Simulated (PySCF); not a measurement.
# CaF (SMILES [F][Ca]): U-wB97X-V/STO-6G

What is the energy change on altering one bond length of CaF at U-wB97X-V/STO-6G? The job is set up through a Python script.

The results are computed with PySCF 2.14.0.

12 further runs of the same task are left out: 12 set aside as unsound or not needed.

**What is known from experiment.**

CaF is a diatomic radical with a ²Σ⁺ ground state. Millimetre and submillimetre absorption by the gas, made by reacting metal vapour with fluorine atoms, gives a compiled rotational constant B₀ of 10.2675 GHz for the main isotopologue [7]. This constant includes zero-point vibration; the equilibrium constant is larger by roughly 0.04 GHz. A compiled equilibrium bond length of 1.967 Å from ultraviolet spectroscopy [4] is too long, by roughly 0.015 Å, to agree with this rotational constant.

Compiled energies for separation into Ca and F are 125 kcal/mol [6] and 127 kcal/mol [5]. Zero-point energy places the dissociation energy at 0 K roughly 0.8 kcal/mol below the depth of the potential well. The compiled enthalpy of formation of the gas is −65.0 kcal/mol at 298.15 K and −64.76 kcal/mol at 0 K [1].

The compiled electronic g-values, expressed as differences from 2, are (20 ± 5) × 10⁻⁴ parallel to the axis and (0 ± 10) × 10⁻⁴ perpendicular to it [3]; they probably come from molecules isolated in a solid matrix, not from the free gas. Because the reference is 2, the parallel value agrees with that of the free electron.

In the lowest level of A ²Π₁/₂ (v′ = 0), the ¹⁹F hyperfine interval between F = 1 and F = 0 is 4.8 ± 1.1 MHz, obtained by fitting a model to laser-induced fluorescence measured over a range of intensities in a pulsed supersonic beam [2].

Sources

[1] a printed reference work, on thermochemical properties of cadmium and calcium compounds
[2] "Lifetime of the A(v'=0) state and Franck-Condon factor of the A-X(0-0) transition of CaF measured by the saturation of laser-induced fluorescence" (2008, arXiv:0809.1150)
[3] a printed reference work, on relativistic calculation of molecular electronic g-tensors
[4] a printed reference work, on gas-phase structures of small inorganic molecules
[5] a printed reference work, on bond energies and atomization of binary compounds
[6] a printed reference work, on flame atomization and dissociation of metal compounds
[7] a printed reference work, on millimeter-wave rotational spectroscopy of metal-containing small molecules

The runs below aren't set against these values.

### Step 1. The system as given

The species is CaF (2 atoms), meant as a doublet with charge 0. SMILES: `[F][Ca]`. Geometry: a GFN2-xTB relaxation, a rough one for these elements and not checked as a minimum.

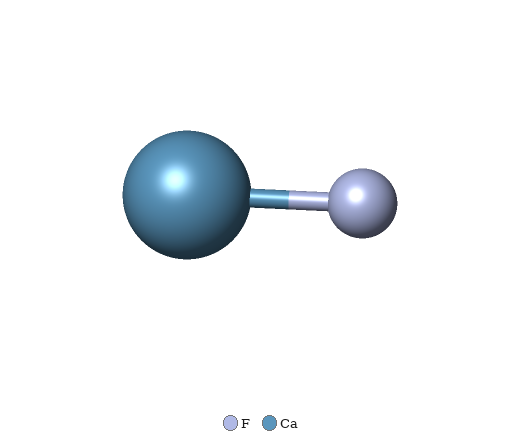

The structure, seen from a chosen angle (fluorine light blue, calcium blue).

### Step 2. A single-point energy at U-wB97X-V/STO-6G

job.py

```python
from pyscf import gto, dft

molecule = gto.Mole()
molecule.atom = 'F 0.000000 0.000000 0.000000; Ca 0.000000 0.000000 1.852950'
molecule.max_memory = 1860
molecule.verbose = 3
molecule.spin = 1
molecule.basis = 'sto-6g'
molecule.build()

mf = dft.UKS(molecule, xc='wb97x-v')
mf.grids.level = 5
mf.nlcgrids.level = 1
mf.conv_tol = 1e-10
mf.kernel()
if not mf.converged:
    mf = mf.newton().run(mf.mo_coeff, mf.mo_occ)

energy = mf.e_tot
print('Final energy', energy)
```

Run with:

```sh
$ OMP_NUM_THREADS=1 python job.py
```

Standard output:

```text
converged SCF energy = -774.459563597838  <S^2> = 0.75639885  2S+1 = 2.0063887
Final energy -774.4595635978385
```

Run time: 12 s. Hardware: 1 thread of Arm Neoverse V2, shared host; peak memory 0.18 GiB.

### Step 3. The distorted shape, same level

run.py

```python
from pyscf import gto, dft

mol = gto.M(
    atom='''
F      0.000000     0.000000    -1.482350
Ca     0.000000     0.000000     1.852950
''',
    basis='sto-6g',
    max_memory=1860,
    verbose=3,
    charge=0,
    spin=1,
)

mf = dft.UKS(mol)
mf.xc = 'wb97x-v'
mf.grids.level = 5
mf.nlcgrids.level = 1
mf.conv_tol = 1e-10
mf.kernel()
if not mf.converged:
    mf = mf.newton().run(mf.mo_coeff, mf.mo_occ)

e_final = mf.e_tot
print('E = %.10f Eh' % e_final)
```

Run with:

```sh
$ OMP_NUM_THREADS=1 python run.py
```

Standard output:

```text
WARN: HOMO -0.213351146547309 >= LUMO -0.213351146547308

converged SCF energy = -774.363200439153  <S^2> = 1.0639955  2S+1 = 2.2925928
E = -774.3632004392 Eh
```

It took 17 s on 1 thread of Arm Neoverse V2, shared host; peak memory 0.18 GiB.

### Step 4. What came out

Level: U-wB97X-V/STO-6G.

| quantity | value |
| --- | --- |
| first shape: total energy | -774.45956 Eh |
| first shape: dipole moment | 0.96 D |
| first shape: HOMO energy (highest over α and β) | -4.27 eV |
| first shape: LUMO energy (lowest over α and β) | 1.96 eV |
| first shape: ⟨S²⟩ | 0.756 |
| distorted shape: total energy | -774.36320 Eh |
| distorted shape: dipole moment | 3.21 D |
| distorted shape: HOMO energy (highest over α and β) | -2.33 eV |
| distorted shape: LUMO energy (lowest over α and β) | 1.03 eV |
| distorted shape: ⟨S²⟩ | 1.064 |
| energy change with the F1–Ca2 bond stretched from 1.853 to 3.335 Å | 2.622 eV |

What this shows: With the F1–Ca2 bond stretched from 1.853 to 3.335 Å the energy rises by 2.62 eV (60 kcal/mol). The first shape isn't relaxed at this level, so the change isn't measured from a minimum. The minimal basis adds a large error of its own. ⟨S²⟩ (distorted shape) is 1.06 where a pure doublet has 0.75: the reference is spin-contaminated.
